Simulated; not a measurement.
# CuPd (Skaergaardite): phonon spectrum

Aim: for CuPd (Skaergaardite), tighten the relaxation for response calculations and test dynamical stability over the zone.

Program: an electronic-structure code. Level of theory: DFT PBEsol, scalar-relativistic, plane waves, PAW. These are calculated values, not measurements.

**The experiment to reproduce.**

From a printed reference work (textbook), for a bulk crystal of CuPd: lattice constant a 2.99 Å.

The runs below try to reproduce these values; the comparison stands at the end.

### Step 1. Starting point

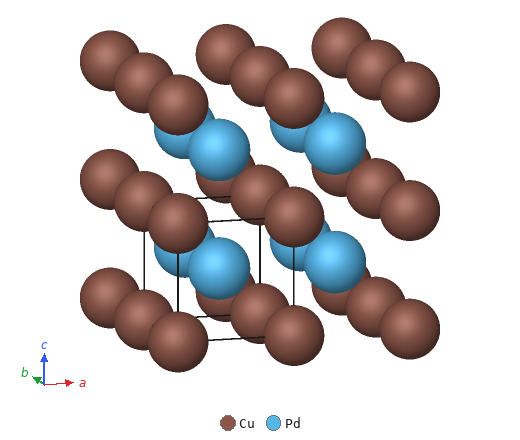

The starting structure, seen slightly off an axis (copper brown, palladium blue). 2×2×2 cells are drawn. Atoms on the faces are drawn again on the opposite ones.

As a file:

```
Cu Pd
1.0
     2.96147    0.00000    0.00000
     0.00000    2.96147    0.00000
     0.00000    0.00000    2.96147
Cu Pd
1 1
Direct
  0.00000 0.00000 0.00000
  0.50000 0.50000 0.50000
```

This cell was relaxed beforehand with the same method: volume 12.99 Å³/atom, gap on the mesh none (metal).

### Step 2. Tight relaxation for the response runs, with the smearing for a metal

The response runs start from a cell at rest, found with their own mesh and filling of the bands.

input.yaml reads:

```yaml
crystal:
  lattice:
    - [2.9614693975, 0.0, 0.0]
    - [0.0, 2.9614693975, 0.0]
    - [0.0, 0.0, 2.9614693975]
  atoms:
    - { symbol: Cu, position: [0.0, 0.0, 0.0] }
    - { symbol: Pd, position: [0.5, 0.5, 0.5] }
basis:
  ecutwfc: 420
kpoints:
  mp_grid: { grid: [16, 16, 16] }
hamiltonian:
  xc: pbesol
scf:
  occupations: { method: fermi_dirac, width: 0.15 }
output:
  forces: true
  stress: true
  eigenvalues: true
relax:
  adjacent_minimum: "off"
  f_tol: 0.001
  max_steps: 60
  cell: { stress_tol: 0.01 }
```

The run is started by

```
> dft run input.yaml --threads 1 --pin off --max-ram 2560MiB --backend cpu --events-out ev --progress --plain --runs-dir out
```

What it wrote, cut to the lines that bear on the results:

```text
Warning: RAYON_NUM_THREADS=1 ignored (pool sized by the plan → 1); use --threads N
[...]
Pseudopotentials: kind: paw
Pseudopotential: Cu, paw, valence charge 19, recommended cutoff 420 eV (normal), Cu.paw
Pseudopotential: Pd, paw, valence charge 18, recommended cutoff 420 eV (normal), Pd.paw
Functional definition: PBEsol
[...]
Crystal: 2 atoms, lattice volume = 25.973 Å³
Basis set: ecut = 420 eV, 485 PW (Γ), exchange–correlation on 40×40×40 points (8 copies of the dense FFT grid, shifted against one another)
Bands: 23, of which v1, the nominal top of the filled ones, is band 19 counted from 1 (18 counted from 0)
Symmetry: 48 space group operations
Space group: Pm-3m (ITA 221), of the structure as read, at distance tolerance 3.0e-5 Å
k-points: 165 of 4096
[...]
SCF iter   1: F=—  HF=-13495.700907 eV  |F-HF|=—  |Δ(HF+E_count)|=         —  Δρ=1.58e-2  dr2=3.96e-2  ethr=1.77e-3  ⟨swp⟩=5.0  Hψ=15480  notcnv=0
[...]
relax step   1: F+E_penalty+E_count = -13495.69163021 eV  Δ(F+E_penalty+E_count) = +0.000e0 eV  max|allowed force component| = 1.722e-28 eV/Å  Δτ_max = 0.0000 Å  P = +0.193 GPa  Ω = 25.973 Å³  (6 SCF iters, dr2 threshold 1.00e-7 eV, accepted)
[...]
SCF converged after 6 iterations
Free energy (F): -13495.691639 eV
[...]
E sigma→0 (E₀):  -13495.640428 eV
Entropy (-TS):   -0.102422 eV (-51.211 meV/atom)
Fermi energy:    18.547427 eV
[...]
--- Forces (eV/Å), atoms counted from 1 ---
  atom   1  Cu    -0.00000000     0.00000000     0.00000000
  atom   2  Pd    -0.00000000    -0.00000000    -0.00000000
[...]
--- Stress (GPa, compression-positive) ---
        0.008270       0.000000       0.000000
        0.000000       0.008270       0.000000
        0.000000       0.000000       0.008270
  P = ⅓ Tr σ = 0.0083 GPa (0.083 kbar)
--- Band table (eV; the first three rows and the last of 165) ---
  k-point 0: bands = ["-93.0368", "-65.3940", "-50.5631", "-50.5631", "-50.5631", "-31.1025", "-31.1025", "-31.1025", "10.3858", "13.7030", "13.7030", "15.8940", "15.8940", "15.8940", "17.2837", "17.2837", "18.2872", "18.2872", "18.2872", "27.4007", "27.4007", "27.4007", "34.6267"]
[...]
--- Relaxed structure (2 steps of the walk, 2 accepted, 1 SCFs on fresh bases) ---
  F+E_penalty+E_count = -13495.69163929 eV   max|allowed force component| = 7.461e-30 eV/Å   (the final SCF, on the basis selected at the relaxed cell)
  cell:  # Å, volume = 25.9990 Å³
    - [2.962459783494388, 0.0, -4.012354050806741e-36]
    - [0.0, 2.962459783494388, 2.0061770254033706e-36]
    - [-4.012354050806741e-36, 2.0061770254033706e-36, 2.962459783494388]
  atoms:
    - { symbol: Cu, position: [2.7097048878464673e-36, 2.7097048878464673e-36, -1.3548524439232336e-36] }
    - { symbol: Pd, position: [0.5, 0.5, 0.5] }
```

Wall time 9.5 s (1 thread of Intel Xeon 6975P-C (Granite Rapids), shared host); peak memory 0.41 GiB.

Step by step:

```csv
step,energy from step 1 (eV/cell),largest force component (eV/Å),pressure (GPa),volume (Å³)
1,0.0000,0.0000,0.19,25.97
2,0.0000,0.0000,0.01,26.00
3,0.0000,0.0000,0.01,26.00
```

Step 1 is the start. Step 3 repeats the geometry before it on a plane-wave basis chosen anew for that cell, so its energy is not comparable with the rows above.

|  | before | after | change |
| --- | --- | --- | --- |
| a (Å) | 2.961 | 2.962 | 0.0 % |
| b (Å) | 2.961 | 2.962 | 0.0 % |
| c (Å) | 2.961 | 2.962 | 0.0 % |
| volume (Å³/atom) | 12.99 | 13.00 | +0.1 % |
| shortest distance (Å) | 2.565 | 2.566 | 0.0 % |
| space group (0.01 Å) | Pm-3m | Pm-3m | same |

Forces and stress were held to the start's 48 operations: a distortion of lower symmetry was not tested.

### Step 3. Phonon dispersion

input.yaml reads:

```yaml
crystal:
  lattice:
    - [2.9624597835, 0.0, 0.0]
    - [0.0, 2.9624597835, 0.0]
    - [0.0, 0.0, 2.9624597835]
  atoms:
    - { symbol: Cu, position: [0.0, 0.0, 0.0] }
    - { symbol: Pd, position: [0.5, 0.5, 0.5] }
basis:
  ecutwfc: 420
kpoints:
  mp_grid: { grid: [16, 16, 16] }
hamiltonian:
  xc: pbesol
scf:
  occupations: { method: fermi_dirac, width: 0.15 }
output:
  eigenvalues: true
phonons:
  method: dfpt
  qmesh: [4, 4, 4]
  temperatures: { t_max: 1000, t_step: 100 }
  qpath:
    path:
      - [[0.0, 0.0, 0.0], [0.0, 0.5, 0.0], [0.5, 0.5, 0.0], [0.0, 0.0, 0.0], [0.5, 0.5, 0.5], [0.0, 0.5, 0.0]]
      - [[0.5, 0.5, 0.5], [0.5, 0.5, 0.0]]
    npoints: 8
```

The run is started by

```
> dft run input.yaml --threads 1 --pin off --max-ram 2560MiB --backend cpu --events-out ev --progress --plain --runs-dir out
```

What it wrote:

```text
Warning: RAYON_NUM_THREADS=1 ignored (pool sized by the plan → 1); use --threads N
Engine: dft, x86_64-unknown-linux-gnu
Pseudopotentials: kind: paw
Pseudopotential: Cu, paw, valence charge 19, recommended cutoff 420 eV (normal), Cu.paw
Pseudopotential: Pd, paw, valence charge 18, recommended cutoff 420 eV (normal), Pd.paw
Functional definition: PBEsol
  exchange = pbesol_x
  correlation = pbesol_c
Crystal: 2 atoms, lattice volume = 25.999 Å³
Basis set: ecut = 420 eV, 485 PW (Γ), exchange–correlation on 40×40×40 points (8 copies of the dense FFT grid, shifted against one another)
Bands: 23, of which v1, the nominal top of the filled ones, is band 19 counted from 1 (18 counted from 0)
Symmetry: 48 space group operations
k-points: 165 of 4096
Non-local potential: Cu, projectors of the file, l = 0: 3, l = 1: 2, l = 2: 3, l = 3: 1
Non-local potential: Pd, projectors of the file, l = 0: 2, l = 1: 2, l = 2: 2, l = 3: 1
PAW form: soft (Blöchl's): semilocal exchange-correlation on the pseudo side does not see the compensation charge
PAW frozen core: Cu, regenerated for the run's functional, and the local potential with it (the file was generated under x = pbe(κ = 0.804, μ = 0.2195149727645171), c = pbe(β = 0.06672455060314922))
PAW frozen core: Pd, regenerated for the run's functional, and the local potential with it (the file was generated under x = pbe(κ = 0.804, μ = 0.2195149727645171), c = pbe(β = 0.06672455060314922))
PAW one-centre angular grid: Cu, 590 points (default); XC on 64 Gauss nodes
PAW one-centre angular grid: Pd, 590 points (default); XC on 64 Gauss nodes
Initial density: superposition of atomic densities (neutral atoms: chi_scale 0, normalization atom), corrected by the library's trained network
Initial wavefunctions: pseudopotential atomic-orbital guess
Functional: x = pbesol(κ = 0.804, μ = 0.12345679012345678), c = pbesol(β = 0.046)
SCF iter   1: F=—  HF=-13495.700921 eV  |F-HF|=—  |Δ(HF+E_count)|=         —  Δρ=1.58e-2  dr2=3.97e-2  ethr=1.77e-3  ⟨swp⟩=5.0  Hψ=15479  notcnv=0
preconditioner: auto → none  [metal: Δε(μ)=0.080 eV  Ē_g=10.839 eV  σ=0.150 eV  W_gap=0.13  n_scr=6 (ndim 8)  ℏωp=33.4 eV  f_vac=0.000  D(μ)=1.29/eV (n_scr^D=6)  sad-step TF]
SCF iter   2: F=—  HF=-13495.693253 eV  |F-HF|=—  |Δ(HF+E_count)|=   7.67e-3  Δρ=5.46e-3  dr2=7.23e-3  ethr=1.07e-4  ⟨swp⟩=2.4  Hψ=6997  notcnv=0
SCF iter   3: F=—  HF=-13495.691691 eV  |F-HF|=—  |Δ(HF+E_count)|=   1.56e-3  Δρ=1.06e-3  dr2=1.41e-4  ethr=1.95e-5  ⟨swp⟩=2.4  Hψ=5683  notcnv=0
SCF iter   4: F=—  HF=-13495.691646 eV  |F-HF|=—  |Δ(HF+E_count)|=   4.50e-5  Δρ=2.25e-4  dr2=1.44e-5  ethr=3.80e-7  ⟨swp⟩=2.2  Hψ=6040  notcnv=0
SCF iter   5: F=—  HF=-13495.691642 eV  |F-HF|=—  |Δ(HF+E_count)|=   3.83e-6  Δρ=3.04e-5  dr2=1.75e-7  ethr=3.89e-8  ⟨swp⟩=1.7  Hψ=4579  notcnv=0
SCF iter   6: F=—  HF=-13495.691639 eV  |F-HF|=—  |Δ(HF+E_count)|=   3.17e-6  Δρ=1.64e-6  dr2=4.98e-10  ethr=4.73e-10  ⟨swp⟩=2.1  Hψ=5531  notcnv=0
SCF iter   7: F=-13495.691639 eV  HF=-13495.691639 eV  |F-HF|=3.64e-12  |Δ(HF+E_count)|=  4.73e-11  Δρ=1.63e-7  dr2=1.70e-12  ethr=1.00e-12  ⟨swp⟩=4.2  Hψ=19401  notcnv=0
SCF 1 converged in 7 iterations: F = -13495.691639 eV  dr2 = 1.70e-12
phonons: the bands overlap, so this run is a metal and interpolates without the dipole-dipole term. If the crystal is really an insulator or semiconductor, its LO-TO splitting is missing
NSCF: frozen V_eff on 165 k-points
NSCF: frozen V_eff on 405 k-points
DFPT response loops at q = (0, 0, 0) (fractional): preconditioner auto → Kerker (q_TF=auto, 2.894 Å⁻¹) (partly filled bands, converged f_vac=0.000); β = 1.00, the filter's whole step (`scf.mixing.beta` (0.50) is not read by the response loops under this deck's `scf.mixing.preconditioner`; to damp them name `kerker` or `kerker_dos`, under which they read `scf.mixing.beta`, and type it under 1.00, their step now; both keys bind the ground state too); Broyden in place of MSR1
NSCF: frozen V_eff on 2592 k-points
DFPT response loops at q = (0, 0, 0.25) (fractional): mixed as the last ones told, above
phonons.qmesh, q = [0.0000, 0.0000, 0.2500]: its response loops start from zero, take more passes and end by a threshold: the memory limit or budget leaves too little room for the subspace of the ground state's own states beside the solves, or none could be made (phonons.method)
NSCF: frozen V_eff on 1458 k-points
DFPT response loops at q = (0, 0, -0.5) (fractional): mixed as the last ones told, above
NSCF: frozen V_eff on 4608 k-points
DFPT response loops at q = (0, 0.25, 0.25) (fractional): mixed as the last ones told, above
phonons.qmesh, q = [0.0000, 0.2500, 0.2500]: its response loops start from zero, take more passes and end by a threshold: the memory limit or budget leaves too little room for the subspace of the ground state's own states beside the solves, or none could be made (phonons.method)
NSCF: frozen V_eff on 2592 k-points
DFPT response loops at q = (0, 0.25, -0.5) (fractional): mixed as the last ones told, above
phonons.qmesh, q = [0.0000, 0.2500, -0.5000]: its response loops start from zero, take more passes and end by a threshold: the memory limit or budget leaves too little room for the subspace of the ground state's own states beside the solves, or none could be made (phonons.method)
NSCF: frozen V_eff on 1458 k-points
DFPT response loops at q = (0, -0.5, -0.5) (fractional): mixed as the last ones told, above
NSCF: frozen V_eff on 4352 k-points
DFPT response loops at q = (0.25, 0.25, 0.25) (fractional): mixed as the last ones told, above
phonons.qmesh, q = [0.2500, 0.2500, 0.2500]: its response loops start from zero, take more passes and end by a threshold: the memory limit or budget leaves too little room for the subspace of the ground state's own states beside the solves, or none could be made (phonons.method)
NSCF: frozen V_eff on 4608 k-points
DFPT response loops at q = (0.25, 0.25, -0.5) (fractional): mixed as the last ones told, above
phonons.qmesh, q = [0.2500, 0.2500, -0.5000]: its response loops start from zero, take more passes and end by a threshold: the memory limit or budget leaves too little room for the subspace of the ground state's own states beside the solves, or none could be made (phonons.method)
NSCF: frozen V_eff on 2592 k-points
DFPT response loops at q = (0.25, -0.5, -0.5) (fractional): mixed as the last ones told, above
phonons.qmesh, q = [0.2500, -0.5000, -0.5000]: its response loops start from zero, take more passes and end by a threshold: the memory limit or budget leaves too little room for the subspace of the ground state's own states beside the solves, or none could be made (phonons.method)
NSCF: frozen V_eff on 810 k-points
DFPT response loops at q = (-0.5, -0.5, -0.5) (fractional): mixed as the last ones told, above
SCF converged after 7 iterations
Free energy (F): -13495.691639 eV
Harris-Foulkes:  -13495.691639 eV  (|F-HF|=3.64e-12)
Internal energy: -13495.589217 eV  (E = F + TS)
E sigma→0 (E₀):  -13495.640428 eV
Entropy (-TS):   -0.102422 eV (-51.211 meV/atom)
Fermi energy:    18.547427 eV
--- Per-component energies (eV) ---
  E_band       = -470.820300
  E_kinetic    = 814.822541
  E_local      = -5804.498691  (includes V_loc(G=0)·N_el)
  E_nonlocal   = 612.224730
  E_hartree    = 2507.262671
  E_xc         = -257.024963
  E_vxc        = -326.990023  (∫ρ·V_xc dr)
  E_paw        = -5312.267778  (= ΣΔE_a)
  E_vpaw       = -780.904594  (= ΣTr[D̂ρ^β])
  E_aug_tail   = 0.000344  (compensation charges beyond the density's cutoff)
  E_ewald      = -6056.616798
  E_core_change = 0.508726  (= ΣΔE_core)
  E_smearing   = -0.102422  (= −TS)
  E_closure    = 0.000000  (closes the sum)
  Σ components = -13495.691639   (vs F -13495.691639, Δ=0.00e0)
--- Band table (eV; the first three rows and the last of 165) ---
  k-point 0: bands = ["-93.0368", "-65.3940", "-50.5631", "-50.5631", "-50.5631", "-31.1025", "-31.1025", "-31.1025", "10.3858", "13.7030", "13.7030", "15.8940", "15.8940", "15.8940", "17.2837", "17.2837", "18.2872", "18.2872", "18.2872", "27.4007", "27.4007", "27.4007", "34.6267"]
  k-point 1: bands = ["-93.0368", "-65.3938", "-50.5634", "-50.5630", "-50.5630", "-31.1064", "-31.1022", "-31.1022", "10.4630", "13.7341", "13.7430", "15.8929", "15.8929", "15.9145", "17.2512", "17.2967", "18.2126", "18.2126", "18.2644", "26.9177", "27.5614", "27.5614", "34.5648"]
  k-point 2: bands = ["-93.0367", "-65.3931", "-50.5644", "-50.5629", "-50.5629", "-31.1176", "-31.1014", "-31.1014", "10.6915", "13.8260", "13.8573", "15.8914", "15.8914", "15.9754", "17.1551", "17.3345", "18.0074", "18.0074", "18.1973", "25.7742", "28.0241", "28.0241", "34.3890"]
  k-point 164: bands = ["-93.0353", "-65.3740", "-50.5708", "-50.5708", "-50.5708", "-31.1848", "-31.1848", "-31.1848", "14.3582", "14.3582", "14.3582", "15.6968", "15.6968", "15.6968", "17.1697", "17.1697", "18.2008", "18.2008", "24.8739", "26.4286", "26.4286", "26.4286", "27.8700"]
--- Phonons (Γ-DFPT): 2 representative perturbations + reference (Σ response iterations 8) ---
  ASR residual: 3.663e-4 → 0.000e0 eV/Å²; symmetrization residual: 6.479e-6 eV/Å²
  ASR residual per site (eV/Å²): 1.60e-4 3.66e-4
  Γ frequencies (cm⁻¹): 0.00 0.00 0.00 224.27 224.27 224.27
--- Phonons (arbitrary-q DFPT): 10 irreducible q on the 4×4×4 mesh ---
  q = [0.0000, 0.0000, 0.0000] (star 1, of the zone-centre solve; hermiticity 1.76e-6, symmetrization 4.11e-12): -0.00 -0.00 0.00 224.27 224.27 224.27
  q = [0.0000, 0.0000, 0.2500] (star 6, 4 solved perturbations in 4032 linear systems a pass and spin channel, the states on 1296 of 4096 k-point pairs; hermiticity 1.97e-5, symmetrization 4.64e-13): 85.97 85.97 111.17 211.10 211.10 219.36
  q = [0.0000, 0.0000, -0.5000] (star 3, 4 solved perturbations in 2268 linear systems a pass and spin channel, the states on 729 of 4096 k-point pairs; hermiticity 8.21e-9, symmetrization 8.52e-9): 136.18 136.18 174.43 187.57 187.57 196.45
  q = [0.0000, 0.2500, 0.2500] (star 12, 4 solved perturbations in 7056 linear systems a pass and spin channel, the states on 2304 of 4096 k-point pairs; hermiticity 5.41e-6, symmetrization 2.29e-13): 31.91 108.70 156.33 194.06 200.98 233.92
  q = [0.0000, 0.2500, -0.5000] (star 12, 6 solved perturbations on 1296 of 4096 k-point pairs; hermiticity 6.40e-6, symmetrization 1.27e-13): 93.93 105.71 135.97 185.33 226.11 229.47
  q = [0.0000, -0.5000, -0.5000] (star 3, 4 solved perturbations in 2268 linear systems a pass and spin channel, the states on 729 of 4096 k-point pairs; hermiticity 4.25e-6, symmetrization 1.00e-10): 46.40 46.40 135.54 182.77 245.20 245.20
  q = [0.2500, 0.2500, 0.2500] (star 8, 2 solved perturbations on 2176 of 4096 k-point pairs; hermiticity 3.25e-6, symmetrization 4.83e-13): 95.05 95.05 130.00 209.71 217.61 217.61
  q = [0.2500, 0.2500, -0.5000] (star 12, 4 solved perturbations in 7056 linear systems a pass and spin channel, the states on 2304 of 4096 k-point pairs; hermiticity 3.68e-6, symmetrization 5.48e-13): 88.55 100.68 148.68 186.48 224.05 227.26
  q = [0.2500, -0.5000, -0.5000] (star 6, 4 solved perturbations in 4032 linear systems a pass and spin channel, the states on 1296 of 4096 k-point pairs; hermiticity 8.77e-6, symmetrization 1.71e-13): 102.32 102.32 147.84 183.36 225.67 225.67
  q = [-0.5000, -0.5000, -0.5000] (star 1, 2 solved perturbations on 405 of 4096 k-point pairs; hermiticity 4.22e-10, symmetrization 2.11e-10): 161.09 161.09 161.09 182.79 182.79 182.79
  sum rule: each row above includes the acoustic sum rule's correction from the zone centre's row sums; it moved no ω² by more than (0.97 cm⁻¹)²
  mesh force constants: q→R imaginary residual 3.65e-18; ASR residual 3.663e-4 → 0.000e0 eV/Å²; symmetrization residual 1.998e-15 eV/Å²
  interpolated dispersion: 50 rows × 6 modes
  density of states and harmonic sums: on the 24×24×24 q-mesh, interpolated from the force constants of a 4×4×4 supercell (no non-analytic term)
  largest difference from the sums on the solved wave vectors: F 9.81e-3 eV, S 1.38e-5 and C_V 4.02e-6 eV/K
  zero-point energy: 0.059390 eV/cell   skipped modes (ω ≤ 0): 3   left out of the sums: 3.62e-5 of the cell's modes: C_V's classical limit lies that fraction below 3 k_B per atom; for a crystal, a wire or a layer, F and S can be off by more, and a phonons.interpolated_qmesh denser along its periods is the remedy for the sampling
```

Wall time 48 min (1 thread of Intel Xeon 6975P-C (Granite Rapids), shared host); peak memory 2.4 GiB.

Frequencies at the path's corners, from the force constants of the 4×4×4 mesh (cm⁻¹):

```
point              frequencies
    X  136 136 174 188 188 196
    M    46 46 136 183 245 245
    R  161 161 161 183 183 183
```

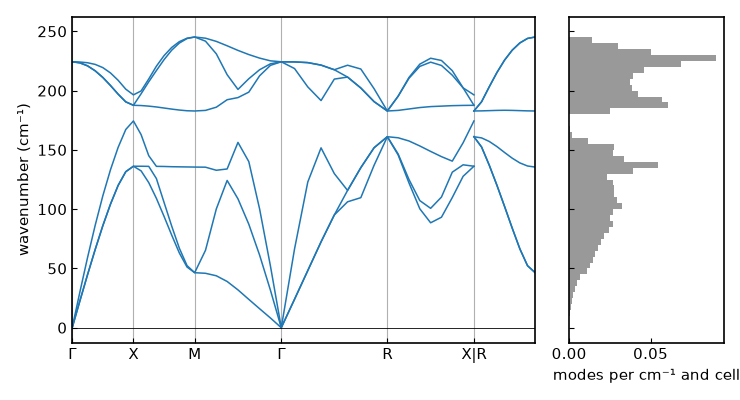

Phonon dispersion and density of states; imaginary frequencies are drawn below zero.

Harmonic thermodynamics from phthermo.tsv, per atom:

```
T (K)  F_vib (meV)  S (k_B)  C_V (k_B)
    0         29.7     0.00       0.00
  100         25.3     1.40       1.95
  200          5.7     3.03       2.66
  300        -25.5     4.15       2.84
  400        -64.9     4.98       2.91
  500       -110.7     5.63       2.94
  600       -161.6     6.17       2.96
  700       -216.8     6.62       2.97
  800       -275.6     7.02       2.98
  900       -337.7     7.37       2.98
 1000       -402.6     7.69       2.98
```

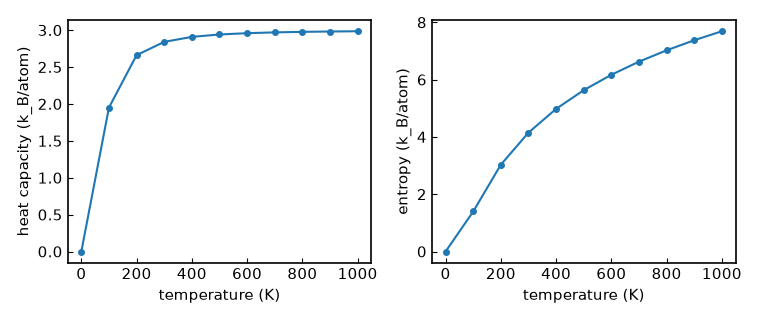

Harmonic heat capacity and entropy; the classical limit of the heat capacity is 3 k_B.

### Step 4. Results

| quantity | value |
| --- | --- |
| highest frequency on the q mesh | 245 cm⁻¹ |
| zero-point energy | 29.7 meV/atom |
| S and C_V at 300 K | 4.15 and 2.84 k_B/atom |

**Reading.** No mode on the 4×4×4 mesh is imaginary. At 300 K the heat capacity has reached 95 % of the Dulong–Petit value, so most modes are already excited. For a metal these values are sensitive to the k mesh. A measured lattice constant a of CuPd is 2.99 Å (a printed reference work (textbook)); the calculated 2.962 Å misses it by -0.9 %. That is the cell relaxed with PBEsol. The calculation is for a static lattice.
